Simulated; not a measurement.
# SO3 (sulfur trioxide) at 6 levels

Aim: a comparison of 6 runs (HF/STO-3G, BHLYP/STO-3G, CAM-B3LYP/STO-3G, PBE0/STO-3G, CCSD/STO-3G, FCI/STO-3G) of SO3 (sulfur trioxide). 

Program for the calculation: unnamed code.

32 further runs of the same task are left out: 12 that didn't finish, 20 set aside as unsound or not needed.

**Experimental background.**

Sulfur trioxide, SO₃, free molecule

The free SO₃ molecule is planar with D₃h symmetry, its three equivalent S–O bonds having strong multiple-bond character and a length of 1.4198 Å from infrared spectroscopy, a compiled value [8]. Removing one oxygen atom to leave SO₂ takes 342.7 kJ/mol in a reference compilation [7]. A static well depth exceeds the zero-kelvin dissociation energy by roughly 14 kJ/mol, the zero-point energy lost when the bond breaks.

For formation of the gas from the elements, reference works give enthalpies of −94.6 kcal/mol at 298.16 K [1], −94.39 kcal/mol at 298.15 K [2] and −395.4 kJ/mol [3]; these agree to within about 1 kJ/mol. The compiled standard molar entropy of the gas is 256.65 J/(mol K) at 298.15 K [4].

The electrons are firmly held, with a compiled first ionisation energy of 12.82 eV [6]. The oxygen atoms are only weakly basic: the compiled proton affinity is 588.3 kJ/mol [5], well below that of water.

The asymmetric stretch ν₃ is represented by an infrared band at 1396 cm⁻¹, assigned to SO₃ in an SO₂-containing mixed ice irradiated with soft X-rays at 50 K [9]. The same table also lists the band for unirradiated ice at 90 K [9], which makes its assignment to an irradiation product uncertain. It belongs in any case to a molecule in ice, and is a poor reference for the free molecule.

Sources

[1] a printed reference work, on thermodynamic properties and molecular dipole moments tables
[2] a printed reference work, on heats and free energies of formation of compounds
[3] a printed reference work, on standard thermodynamic properties of inorganic and organic substances
[4] a printed reference work, on thermochemical data of inorganic oxides and sulfates
[5] a printed reference work, on gas-phase proton affinities of small molecules
[6] a printed reference work, on ionisation energies of gas-phase atoms and small molecules
[7] a printed reference work, on melting points, boiling points and bond dissociation energies
[8] a printed reference work, on gas-phase molecular structures of inorganic molecules
[9] "The effect of broadband soft X-rays in SO2-containing ices: Implication on the photochemistry of ices towards young stellar objects" (2015, arXiv:1509.00237)

This is context; the session makes no direct comparison.

## 1. The system as given

SO3 has 4 atoms, charge 0, and is taken as a singlet. As SMILES, `O=S(=O)=O`. The S2–O1 distance was set to 3.549 Å, away from the relaxed value. At this shape a bond of the SMILES string is far longer than usual.

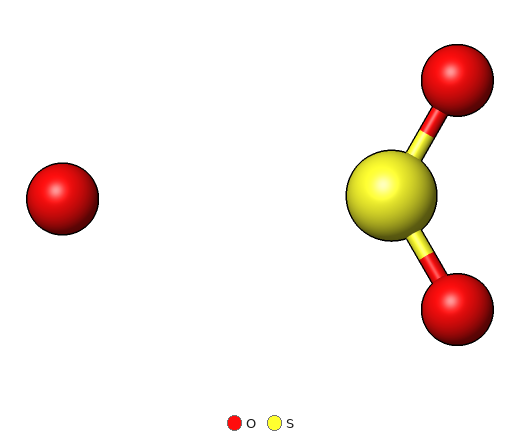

Viewed from a chosen angle; oxygen red, sulfur yellow.

## 2. The energy at HF/STO-3G (run 1)

The input, run.yaml:

```yaml
crystal:
  periodic: [false, false, false]
  atoms:
    - {symbol: O, position_ang: [-2.803936, -1.711477, 1.341858]}
    - {symbol: S, position_ang: [0.000010, -0.000030, -0.000040]}
    - {symbol: O, position_ang: [1.308940, -0.327680, 0.440460]}
    - {symbol: O, position_ang: [-0.187380, 1.012320, -0.977150]}
basis:
  gaussian: {orbitals: STO-3G}
total_charge: 0
hamiltonian: {xc: hf}
accuracy: high
```

Command:

```sh
$ dft run run.yaml --threads 1 --pin off --max-ram 3480MiB --events-out events.jsonl --progress --plain --runs-dir runs
```

The program printed:

```text
Warning: RAYON_NUM_THREADS=1 ignored (pool sized by the plan → 1); use --threads N
Functional definition: HF
  name "HF"
  exchange = exact_x
  correlation = 0
414 factors; integrals over basis functions are off by at most 2.4e-8 eV
mean field evaluation 1: about -16662.9918 eV, gradient 3.1e1 eV
mean field evaluation 2: about -16663.0385 eV, gradient 3.1e1 eV
mean field evaluation 4: about -16655.3496 eV, gradient 5.1e1 eV
mean field evaluation 8: about -16714.6937 eV, gradient 1.5e0 eV
mean field evaluation 16: about -16714.7275 eV, gradient 9.9e-3 eV
mean field evaluation 32: about -16714.7260 eV, gradient 5.9e-3 eV
mean field evaluation 64: about -16714.7231 eV, gradient 1.7e-3 eV
mean field evaluation 96: about -16714.7262 eV, gradient 9.5e-3 eV
mean field evaluation 128: about -16692.9016 eV, gradient 1.5e1 eV
mean field evaluation 160: about -16664.4779 eV, gradient 1.9e1 eV
mean field -16714.72895742 eV, -614.2549595349 hartree, gradient 2.6e-8 eV, S^2 0.000000; 5 other end points of the search recorded, 0 dependent functions left out
reference -16714.72895742 eV, -614.2549595349 hartree; 20, 20 occupied and 4, 4 virtual orbitals, 414 factors
Total energy: -16714.72895742 eV, -614.2549595349 hartree
```

It took 0.38 s on 1 thread of Arm Neoverse V1, shared host.

## 3. The energy at BHLYP/STO-3G (run 2)

The input, run.yaml:

```yaml
basis:
  gaussian:
    orbitals: STO-3G
crystal:
  periodic: [false, false, false]
  atoms:
    - symbol: O
      position_ang: [-2.803936, -1.711477, 1.341858]
    - symbol: S
      position_ang: [0.000010, -0.000030, -0.000040]
    - symbol: O
      position_ang: [1.308940, -0.327680, 0.440460]
    - symbol: O
      position_ang: [-0.187380, 1.012320, -0.977150]
total_charge: 0
hamiltonian:
  xc: {name: BHLYP}
accuracy: high
```

Command:

```sh
$ dft run run.yaml --threads 1 --pin off --max-ram 3480MiB --events-out events.jsonl --progress --plain --runs-dir runs
```

The program printed:

```text
Warning: RAYON_NUM_THREADS=1 ignored (pool sized by the plan → 1); use --threads N
Functional definition: BHLYP
  name "BHLYP"
  parameter a = 0.5
  exchange = (1 - a)*b88_x + a*exact_x
  correlation = lyp_c
414 factors; integrals over basis functions are off by at most 2.4e-8 eV
mean field evaluation 1: about -16704.4416 eV, gradient 3.6e1 eV
mean field evaluation 2: about -16209.6615 eV, gradient 2.2e1 eV
mean field evaluation 4: about -16702.0872 eV, gradient 3.9e1 eV
mean field evaluation 8: about -16755.3489 eV, gradient 5.3e0 eV
mean field evaluation 16: about -16755.5874 eV, gradient 1.9e-1 eV
mean field evaluation 32: about -16755.5882 eV, gradient 1.0e-2 eV
mean field -16755.58878509 eV, -615.7565305062 hartree, gradient 2.1e-8 eV, S^2 0.000000; 4 other end points of the search recorded, 0 dependent functions left out
reference -16755.58880048 eV, -615.7565310717 hartree; 20, 20 occupied and 4, 4 virtual orbitals, 414 factors
Total energy: -16755.58880048 eV, -615.7565310717 hartree
```

Wall time 7.5 s (1 thread of Arm Neoverse V1, shared host); peak memory 0.099 GiB.

Runs 3 to 4 aren't shown in full; the table further down has their settings and results.

## 4. The energy at CCSD/STO-3G (run 5)

The input, input.yaml:

```yaml
crystal:
  periodic: [false, false, false]
  atoms:
    - {symbol: O, position_ang: [-2.803936, -1.711477, 1.341858]}
    - {symbol: S, position_ang: [0.000010, -0.000030, -0.000040]}
    - {symbol: O, position_ang: [1.308940, -0.327680, 0.440460]}
    - {symbol: O, position_ang: [-0.187380, 1.012320, -0.977150]}
basis:
  gaussian: {orbitals: STO-3G}
correlation: {method: ccsd, frozen_orbitals: {O: 1, S: 5}}
accuracy: high
scf: {omitted_lower_state_checks: [cluster_reference, increment]}
```

Command:

```sh
$ dft run input.yaml --threads 1 --pin off --max-ram 3480MiB --events-out events.jsonl --progress --plain --runs-dir runs
```

The program printed:

```text
Warning: RAYON_NUM_THREADS=1 ignored (pool sized by the plan → 1); use --threads N
[... 16 lines left out ...]
8 core orbitals not correlated: weight in the atoms' cores, before any rotation towards them, 1.000 or more for the frozen orbitals, at most 0.000 for the correlated occupied ones
[... 177 lines left out ...]
WARN: these amplitudes may be one of several solutions (largest doubles amplitude 0.83, level shift 3.85 eV)
Total energy: -16721.09135099 eV, -614.4887731860 hartree
Checks for a lower state left out: cluster_reference, increment
```

It took 1.1 s on 1 thread of Arm Neoverse V1, shared host.

## 5. A single-point energy at FCI/STO-3G (run 6)

The input, in.yaml:

```yaml
crystal:
  periodic: [false, false, false]
  atoms:
    - {symbol: O, position_ang: [-2.803936, -1.711477, 1.341858]}
    - {symbol: S, position_ang: [0.000010, -0.000030, -0.000040]}
    - {symbol: O, position_ang: [1.308940, -0.327680, 0.440460]}
    - {symbol: O, position_ang: [-0.187380, 1.012320, -0.977150]}
basis:
  gaussian: {orbitals: STO-3G}
correlation: {method: fci, frozen_orbitals: {O: 1, S: 5}}
total_charge: 0
accuracy: high
```

Command:

```sh
$ dft run in.yaml --threads 1 --pin off --max-ram 3480MiB --events-out events.jsonl --progress --plain --runs-dir runs
```

The program printed (excerpt; [...] marks lines left out):

```text
Warning: RAYON_NUM_THREADS=1 ignored (pool sized by the plan → 1); use --threads N
[... 2 set-up lines as earlier in the session ...]
[...]
414 factors; integrals over basis functions are off by at most 2.4e-8 eV
[...]
mean field -16714.72895742 eV, -614.2549595349 hartree, gradient 2.6e-8 eV, S^2 0.000000; 10 other end points of the search recorded, 0 dependent functions left out; unrestricted orbitals would lower it
[...]
unrestricted determinant -16719.17023540 eV, -614.4181734904 hartree, S^2 1.8560
8 core orbitals not correlated: weight in the atoms' cores, before any rotation towards them, 1.000 or more for the frozen orbitals, at most 0.000 for the correlated occupied ones
reference -16714.72895742 eV, -614.2549595349 hartree; 12, 12 occupied and 4, 4 virtual orbitals, 414 factors
state -16721.93032348 eV, -614.5196048563 hartree
Total energy: -16721.93032348 eV, -614.5196048563 hartree
```

It took 80 s on 1 thread of Arm Neoverse V1, shared host; peak memory 0.41 GiB.

## 6. The series

```tsv
run	level	frozen core orbitals	energy (Eh)	wall time
1	HF/STO-3G	–	-614.254960	0.38 s
2	BHLYP/STO-3G	–	-615.756531	7.5 s
3	CAM-B3LYP/STO-3G	–	-615.716074	8.4 s
4	PBE0/STO-3G	–	-615.503852	14 s
5	CCSD/STO-3G	8	-614.488773	1.1 s
6	FCI/STO-3G	8	-614.519605	80 s
```

## 7. Summary of results

| quantity | value |
| --- | --- |
| run 6: total energy | -614.51960 Eh |
| run 6: correlation energy (8 core orbitals frozen) | -264.6 mEh |

Against full CI in this basis: HF +264.6 mEh; CCSD +30.8 mEh. Totals of different functionals can't be ranked against each other. In run 5 the log says that unrestricted orbitals would lower the reference, so the values rest on an unstable closed-shell determinant (other closed-shell runs at this shape may share the fault). In runs 1, 2, 3, 4, 5, 6 the basis is minimal, so the values are rough. In runs 1, 2, 3, 4, 5 a closed-shell determinant meets a far-stretched bond, which it describes badly. All runs together took 1.9 min, the longest 80 s.
